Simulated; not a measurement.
# BiBr3: one candidate structure

Aim: relax BiBr3 from this start, structure reported for this formula (P2_1/c, No. 14), and see where it ends.

Method: DFT PBE, scalar-relativistic, plane waves, PAW.

**What is known from experiment.**

Q: Which phase is meant?
A: The monoclinic P2₁/c phase, built of pyramidal BiBr₃ molecules and stable at room temperature. A layered monoclinic phase replaces it on heating.

Q: What does nuclear quadrupole resonance give?
A: For ²⁰⁹Bi in the bulk solid at room temperature, the 5/2–7/2 transition lies at 39.884 MHz [1]. The compiled coupling constant e²Qq is 340.5 MHz, with an asymmetry parameter of 55.3 %, or 0.553 as a fraction [1]. Thermal motion averages the field gradient and usually lowers the coupling, so a static calculation would tend to give a larger one.

Q: How dense is the solid?
A: Reference works give 5.69 g/cm³ [2] and, for golden deliquescent crystals, 5.72 g/cm³ [3]. Thermal expansion makes a crystal at room temperature less dense than the static lattice, by roughly one or two per cent, which exceeds the gap between these two values.

Q: What is the enthalpy of formation?
A: For the solid formed from the elements, compiled values are −276.1 kJ/mol [4] and −276 kJ/mol [3]. An older, rounded figure of −71 kcal/mol [2] is more negative by roughly 20 kJ/mol; the later values are preferable for comparison. By convention, the standard enthalpy refers to solid bismuth and liquid bromine.

Sources

[1] a printed reference work, on nuclear quadrupole resonance data for antimony and bismuth compounds
[2] a printed reference work, on boiling points and properties of bismuth compounds
[3] a printed reference work, on trihalides of arsenic, antimony and bismuth
[4] a printed reference work, on thermochemical and physical properties of inorganic compounds

This is context; the session makes no direct comparison.

### 1 The starting structure

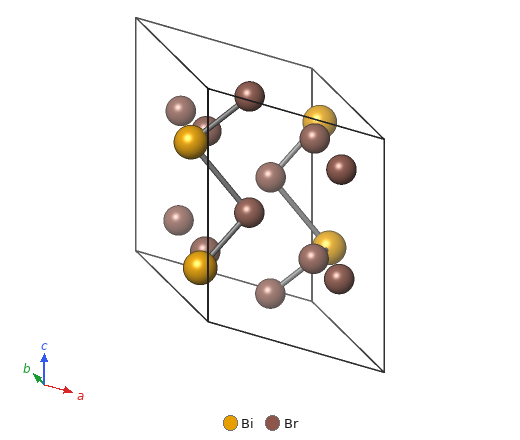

Start, viewed slightly off an axis; bismuth amber, bromine brown.

Structure file:

```cif
data_structure
_symmetry_space_group_name_H-M 'P2_1/c'
_symmetry_Int_Tables_number 14
_cell_length_a 6.7560
_cell_length_b 9.8480
_cell_length_c 8.4290
_cell_angle_alpha 90.000
_cell_angle_beta 109.650
_cell_angle_gamma 90.000
_cell_volume 528.15
loop_
_atom_site_label
_atom_site_type_symbol
_atom_site_symmetry_multiplicity
_atom_site_Wyckoff_symbol
_atom_site_fract_x
_atom_site_fract_y
_atom_site_fract_z
_atom_site_occupancy
Bi1 Bi 4 e 0.96800 0.68580 0.31850 1
Br1 Br 4 e 0.21900 0.94260 0.19520 1
Br2 Br 4 e 0.22210 0.58090 0.17260 1
Br3 Br 4 e 0.66210 0.75220 0.03560 1
```

### 2 Probe: one point at the start

Input file input.yaml:

```yaml
crystal:
  lattice:
    - [6.7559986392, 0.0, 0.0]
    - [0.0, 9.848, 0.0]
    - [-2.8344452038, 0.0, 7.9381333692]
  atoms:
    - { symbol: Bi, position: [0.968, 0.6858, 0.3185] }
    - { symbol: Bi, position: [0.032, 0.1858, 0.1815] }
    - { symbol: Bi, position: [0.032, 0.3142, 0.6815] }
    - { symbol: Bi, position: [0.968, 0.8142, 0.8185] }
    - { symbol: Br, position: [0.219, 0.9426, 0.1952] }
    - { symbol: Br, position: [0.781, 0.4426, 0.3048] }
    - { symbol: Br, position: [0.781, 0.0574, 0.8048] }
    - { symbol: Br, position: [0.219, 0.5574, 0.6952] }
    - { symbol: Br, position: [0.2221, 0.5809, 0.1726] }
    - { symbol: Br, position: [0.7779, 0.0809, 0.3274] }
    - { symbol: Br, position: [0.7779, 0.4191, 0.8274] }
    - { symbol: Br, position: [0.2221, 0.9191, 0.6726] }
    - { symbol: Br, position: [0.6621, 0.7522, 0.0356] }
    - { symbol: Br, position: [0.3379, 0.2522, 0.4644] }
    - { symbol: Br, position: [0.3379, 0.2478, 0.9644] }
    - { symbol: Br, position: [0.6621, 0.7478, 0.5356] }
basis:
  ecutwfc: 420
kpoints:
  mp_grid: { grid: [4, 2, 2] }
hamiltonian:
  xc: pbe
scf:
  occupations: { method: gaussian, width: 0.1 }
  lower_state_search: "off"
output:
  forces: true
  stress: true
  eigenvalues: true
```

On the command line:

```bash
dft run input.yaml --threads 1 --pin off --max-ram 2560MiB --backend cpu --events-out ev --progress --plain --runs-dir out
```

The program printed, shortened:

```text
[...]
SCF converged after 6 iterations
Free energy (F): -82995.293765 eV
[...]
E sigma→0 (E₀):  -82995.293765 eV
Fermi energy:    4.787358 eV
[...]
--- Forces (eV/Å), atoms counted from 1 ---
  atom   1  Bi     0.02100211     0.36245097     0.54790471
  atom   2  Bi    -0.02100211     0.36245097    -0.54790471
  atom   3  Bi    -0.02100211    -0.36245097    -0.54790471
  atom   4  Bi     0.02100211    -0.36245097     0.54790471
  atom   5  Br     0.13316967    -0.34162082    -0.02560232
  atom   6  Br    -0.13316967    -0.34162082     0.02560232
  atom   7  Br    -0.13316967     0.34162082     0.02560232
  atom   8  Br     0.13316967     0.34162082    -0.02560232
[...]
--- Stress (GPa, compression-positive) ---
        2.598521      -0.000000       0.202832
       -0.000000       2.328312       0.000000
        0.202831       0.000000       2.076908
  P = ⅓ Tr σ = 2.3346 GPa (23.346 kbar)
--- Band table (eV; the first three rows and the last of 12) ---
[...]
```

It took 63 s on 1 thread of AMD EPYC 7R43 (Zen 3), shared host; peak memory 0.89 GiB.

Read-out: pressure 2.3 GPa, largest force 0.66 eV/Å, gap on this mesh 2.75 eV. Stress or forces are large, so a loose relaxation on a coarse mesh comes first.

(Continued in part 2 of 4.)
